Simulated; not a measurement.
# CH₃F (SMILES CF): energies and forces away from the minimum

How good are functionals off equilibrium? 2 randomly displaced structures are computed with CCSD(T) and cheaper methods.

Program: an electronic-structure code, Gaussian basis. Level of theory: single points with forces in def2-TZVPP. These are calculated values, not measurements.

Levels: PBE-D4, r2SCAN-D4, PBE0-D4, wB97M-V, Hartree-Fock, MP2, CCSD, CCSD(T). Each coordinate is moved by a Gaussian draw of the width named (0.7 of it for atoms other than hydrogen): 0.02, 0.06 Å.

Correlated methods freeze the cores.

13 further runs of the same task are left out: 13 set aside as unsound or not needed.

**What is known from experiment.**

The species is fluoromethane, a symmetric top of C₃ᵥ symmetry, and most of the values are compiled ones from reference works. The compiled geometry has a C–F bond of 1.383 Å, a C–H bond of 1.100 Å and an H–C–H angle of 110.6° [6]; a rounded C–F length of 139 pm is also tabulated [10]. Hard X-ray diffraction on the fluid near and above its critical point gave a C–F distance of 1.416 ± 0.008 Å, independent of density [9]. This distance, called an equilibrium one in the source, comes from a Debye-equation fit with a separate displacement parameter [9]. It exceeds the compiled 1.383 Å by 0.033 Å, about four times its stated uncertainty, and is unusually long for this molecule, so it is a poor reference for the free-molecule geometry. The rotational constant B, perpendicular to the symmetry axis, is 25536.12 MHz [8]. An older microwave value of 0.851204 cm⁻¹ [7] is about 0.07% lower on conversion; the former is preferred because it matches the well-established ground-state constant.

The C–F stretch ν₃ of the isolated monomer lies at 1048.6 cm⁻¹ in the infrared [13]. An older compiled value puts the CH₃ deformation ν₂ at 1468 cm⁻¹ [14], but this figure is closer to the degenerate deformation ν₅, which lies slightly above ν₂, so the assignment is doubtful. The electric dipole moment is given as 6.19 × 10⁻³⁰ C m [1], 1.85 D [2] and 1.858 D [3], which agree to within 0.01 D. The mean static polarisability, from the dielectric constant, is 3.30 × 10⁻⁴⁰ C² m² J⁻¹ [1].

Photoelectron spectroscopy gives an adiabatic ionisation energy of 12.54 eV and a vertical one of 13.05 eV for the 2e orbital [4]; another compilation has 12.47 eV for the first ionisation energy [5]. The vertical value is the one to set beside a calculation at the fixed geometry of the neutral molecule. Core-level binding energies from X-ray photoelectron spectroscopy are 293.6 ± 0.2 eV for C 1s and 692.4 ± 0.2 eV for F 1s [11]. The proton affinity is 598.9 kJ/mol [12], and the C–F bond strength, for dissociation into CH₃ and F, is 460 kJ/mol [10]. Relative to a static calculation, anharmonicity lowers the C–F stretch by roughly 20–30 cm⁻¹, zero-point energy lowers the bond strength by roughly 25 kJ/mol, and the dielectric polarisability includes a positive vibrational part beyond the electronic one.

The compiled ¹H NMR shifts of the methyl protons are 4.26 ppm [18], 4.3 ppm [17] and 4.5 ppm [16], and the geminal ²J(H–H) coupling is −9.6 Hz [15]; these are suited only to coarse comparison.

Sources

[1] a printed reference work, on molecular polarisabilities and hyperpolarisabilities of small molecules
[2] a printed reference work, on gas-phase electric dipole moments of small molecules
[3] a printed reference work, on permittivity and dipole moments of gases
[4] a printed reference work, on ionization energies of small gas-phase molecules
[5] a printed reference work, on gas-phase proton affinities and ionisation energies
[6] a printed reference work, on calculated and experimental geometries of small molecules
[7] a printed reference work, on microwave rotational spectroscopy of symmetric top molecules
[8] a printed reference work, on rotational energy levels of symmetric rotor molecules
[9] "The structure of fluid trifluoromethane and methylfluoride" (2000, arXiv:cond-mat/0006157)
[10] a printed reference work, on naming, properties and preparation of alkyl halides
[11] a printed reference work, on core-level binding energies of small gas molecules
[12] a printed reference work, on gas-phase proton affinities of small molecules
[13] a printed reference work, on infrared predissociation spectroscopy of size-selected molecular clusters
[14] a printed reference work, on photoelectron spectra of fluoromethanes and halogenated ethane
[15] a printed reference work, on geminal proton coupling constants in NMR spectroscopy
[16] a printed reference work, on proton NMR chemical shifts of organic groups
[17] a printed reference work, on proton NMR shifts, units and azeotrope tables
[18] a printed reference work, on proton NMR chemical shifts and substituent effects

This is context; the session makes no direct comparison.

## (1) The starting structure

The minimum, relaxed at PBE0-D4: SMILES `CF`, 5 atoms, charge 0, spin multiplicity 1.

Atoms are counted from 1 here; the program's logs count them from 0.

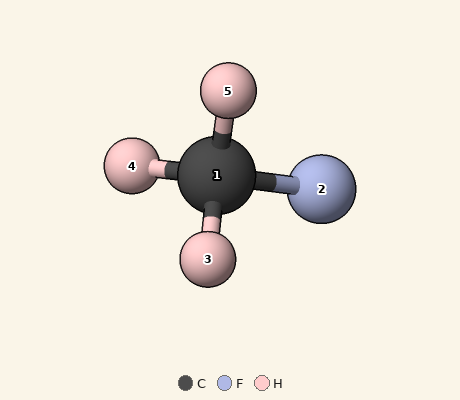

As it starts; carbon dark grey, fluorine light blue, hydrogen pink; atoms are numbered from 1 in the order of the file.

As a file:

```xyz
5
CH3F
C    -0.0507    0.0329    0.0078
F     1.0941   -0.7105   -0.1686
H    -0.9187   -0.6269   -0.0580
H    -0.1048    0.7960   -0.7720
H    -0.0198    0.5085    0.9907
```

Energies of the minimum (eV), from earlier single points: PBE-D4 -3800.03256, r2SCAN-D4 -3802.31158, PBE0-D4 -3800.22590, B3LYP-D4 -3804.41856, wB97M-V -3802.72401, CCSD(T) -3797.73185.

## (2) Structure 1, width 0.02 Å

File ccsdt-tzvpp/in.yaml:

```yaml
crystal:
  periodic: [false, false, false]
  atoms:
    - {symbol: C, position_ang: [-0.039724, 0.038713, -0.014412]}
    - {symbol: F, position_ang: [1.064292, -0.729022, -0.159464]}
    - {symbol: H, position_ang: [-0.930590, -0.616964, -0.069360]}
    - {symbol: H, position_ang: [-0.114463, 0.824450, -0.761856]}
    - {symbol: H, position_ang: [-0.029743, 0.490005, 0.959583]}
basis:
  gaussian: {orbitals: def2-TZVPP}
correlation: {method: ccsd_t}
output: {forces: true}
```

No record of the launch command was kept for these runs.

The log of the run, cut to the lines that bear on the results:

```text
Functional definition: HF
  name "HF"
  cite "Fock, Z. Phys. 61, 126 (1930) doi:10.1007/BF01340294"
  parent pbe
[...]
623 factors; integrals over basis functions are off by at most 1.0e-3 eV
[...]
mean field -3785.14291838 eV, -139.1014365884 hartree, gradient 8.9e-7 eV, S^2 0.000000; 0 other end points of the search recorded, 0 dependent functions left out
2 core orbitals not correlated: weight in the atoms' cores, before any rotation towards them, 1.000 or more for the frozen orbitals, at most 0.000 for the correlated occupied ones
reference -3785.14291838 eV, -139.1014365884 hartree; 7, 7 occupied and 95, 95 virtual orbitals, 623 factors
second order -11.74018289 eV of doubles, -0.00000000 eV of singles
cycle   1  -11.90722456 eV  change   -1.7e-1 eV  update   6.2e-2
[...]
cycle   8  -12.19886355 eV  change    9.1e-6 eV  update   9.8e-6
perturbative correction -0.34879742 eV, -0.0128180688 hartree
[...]
Total energy: -3797.69057936 eV, -139.5625546242 hartree
Atom 0 at    -0.039724     0.038713    -0.014412 Å, force    -1.605718    -0.198397     0.153923 eV/Å
Atom 1 at     1.064292    -0.729022    -0.159464 Å, force     0.973089    -0.400402    -0.356053 eV/Å
Atom 2 at    -0.930590    -0.616964    -0.069360 Å, force     0.334143     0.359734    -0.111350 eV/Å
Atom 3 at    -0.114463     0.824450    -0.761856 Å, force     0.232627    -0.076506    -0.254077 eV/Å
Atom 4 at    -0.029743     0.490005     0.959583 Å, force     0.065860     0.315571     0.567558 eV/Å
Dipole moment:    -0.286684     0.204217     0.041066 e Å
```

Wall time 14 s (2 threads, shared host); peak memory 0.56 GiB.

The other levels were run on the same coordinates; their logs were not kept, and their results stand in the tables.

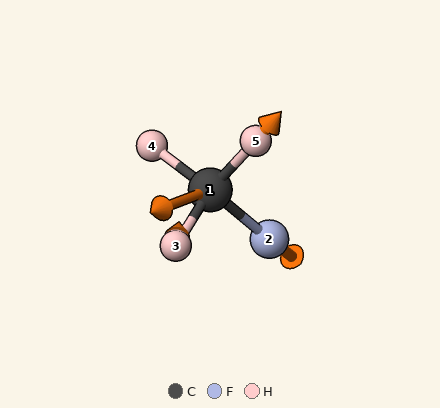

Forces at CCSD(T); the longest arrow is 1.63 eV/Å.

```csv
method,RMS force component (eV/Å),RMS error against CCSD(T) (eV/Å),angle to CCSD(T) forces (°),dipole (D)
PBE-D4,0.623,0.186,17.0,1.57
r2SCAN-D4,0.559,0.038,3.9,1.63
PBE0-D4,0.478,0.122,10.2,1.68
wB97M-V,0.558,0.013,1.4,1.68
CCSD(T),0.559,reference,reference,1.70
```

## (3) Structure 2, width 0.06 Å

File ccsdt-tzvpp/in.yaml:

```yaml
crystal:
  periodic: [false, false, false]
  atoms:
    - {symbol: C, position_ang: [-0.046462, 0.028214, 0.040756]}
    - {symbol: F, position_ang: [1.129180, -0.662834, -0.170981]}
    - {symbol: H, position_ang: [-0.925086, -0.623768, -0.029487]}
    - {symbol: H, position_ang: [-0.110913, 0.871358, -0.758168]}
    - {symbol: H, position_ang: [-0.042592, 0.596883, 1.068517]}
basis:
  gaussian: {orbitals: def2-TZVPP}
correlation: {method: ccsd_t}
output: {forces: true}
```

The log of the run, cut to the lines that bear on the results:

```text
[... 4 set-up lines as earlier in the session ...]
[...]
629 factors; integrals over basis functions are off by at most 1.0e-3 eV
[...]
mean field -3784.88163870 eV, -139.0918347373 hartree, gradient 1.4e-6 eV, S^2 0.000000; 0 other end points of the search recorded, 0 dependent functions left out
2 core orbitals not correlated: weight in the atoms' cores, before any rotation towards them, 1.000 or more for the frozen orbitals, at most 0.000 for the correlated occupied ones
reference -3784.88163870 eV, -139.0918347373 hartree; 7, 7 occupied and 95, 95 virtual orbitals, 629 factors
second order -11.81357668 eV of doubles, -0.00000000 eV of singles
cycle   1  -11.96330806 eV  change   -1.5e-1 eV  update   6.6e-2
[...]
cycle   8  -12.27863676 eV  change    1.2e-5 eV  update   1.2e-5
perturbative correction -0.36515252 eV, -0.0134191075 hartree
[...]
Total energy: -3797.52542798 eV, -139.5564854229 hartree
Atom 0 at    -0.046462     0.028214     0.040756 Å, force    -0.203113     2.881399     0.233607 eV/Å
Atom 1 at     1.129180    -0.662834    -0.170981 Å, force    -0.345257    -0.004844     0.287143 eV/Å
Atom 2 at    -0.925086    -0.623768    -0.029487 Å, force     0.384139     0.008145     0.027799 eV/Å
Atom 3 at    -0.110913     0.871358    -0.758168 Å, force    -0.007717    -1.513863     1.200550 eV/Å
Atom 4 at    -0.042592     0.596883     1.068517 Å, force     0.171948    -1.370836    -1.749099 eV/Å
Dipole moment:    -0.315333     0.177504     0.053933 e Å
```

Wall time 15 s (2 threads, shared host); peak memory 0.57 GiB.

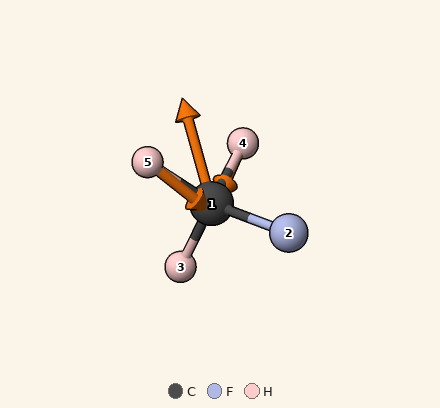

Forces at CCSD(T); the longest arrow is 2.90 eV/Å.

```
   method  RMS force component (eV/Å)  RMS error against CCSD(T) (eV/Å)  angle to CCSD(T) forces (°)  dipole (D)
   PBE-D4                       0.962                             0.188                          8.3        1.62
r2SCAN-D4                       1.047                             0.039                          1.3        1.68
  PBE0-D4                       1.049                             0.114                          5.9        1.74
  wB97M-V                       1.087                             0.016                          0.7        1.74
  CCSD(T)                       1.079                         reference                    reference        1.76
```

## (4) All structures together

Energy above the minimum (eV):

```csv
structure,width (Å),PBE-D4,r2SCAN-D4,PBE0-D4,wB97M-V,Hartree-Fock,MP2,CCSD,CCSD(T)
1,0.02,0.050,0.043,0.035,0.040,0.021,0.040,0.037,0.041
2,0.06,0.146,0.193,0.200,0.210,0.283,0.227,0.219,0.206
```

Miss and cost, level by level (times from a shared host):

```
      method  mean energy error from CCSD(T) (eV)        mean time a point
      PBE-D4                                0.035                   0.75 s
   r2SCAN-D4                                0.007                    1.5 s
     PBE0-D4                                0.007                   0.82 s
     wB97M-V                                0.002                    2.7 s
Hartree-Fock                                0.048  part of the CCSD(T) run
         MP2                                0.011  part of the CCSD(T) run
        CCSD                                0.008  part of the CCSD(T) run
     CCSD(T)                                    0                     15 s
```

For cost: wB97M-V comes within 0.002 eV at 2.7 s a point, where CCSD(T) needs 15 s.

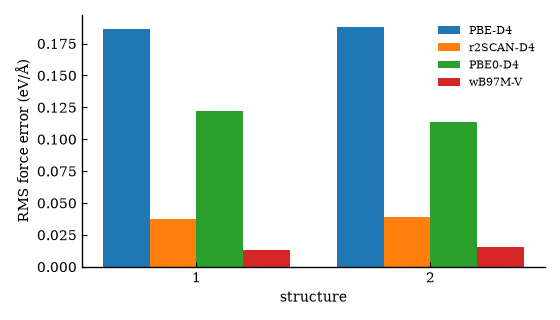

Force errors against CCSD(T).

## (5) Summary of results

| quantity | value |
| --- | --- |
| energy above the minimum, CCSD(T) | 0.041, 0.206 eV |
| mean energy error | PBE-D4 0.035, r2SCAN-D4 0.007, PBE0-D4 0.007, wB97M-V 0.002, Hartree-Fock 0.048, MP2 0.011, CCSD 0.008 eV |
| mean RMS force error | PBE-D4 0.187, r2SCAN-D4 0.038, PBE0-D4 0.118, wB97M-V 0.014 eV/Å |
| largest T1 diagnostic | 0.010 |

What this shows: wB97M-V gives the best energies and Hartree-Fock the worst. For forces wB97M-V is best, off by 2 % of the typical force, and PBE-D4 worst (23 %); with few structures and a triple-zeta reference, gaps of a few points rank nothing.
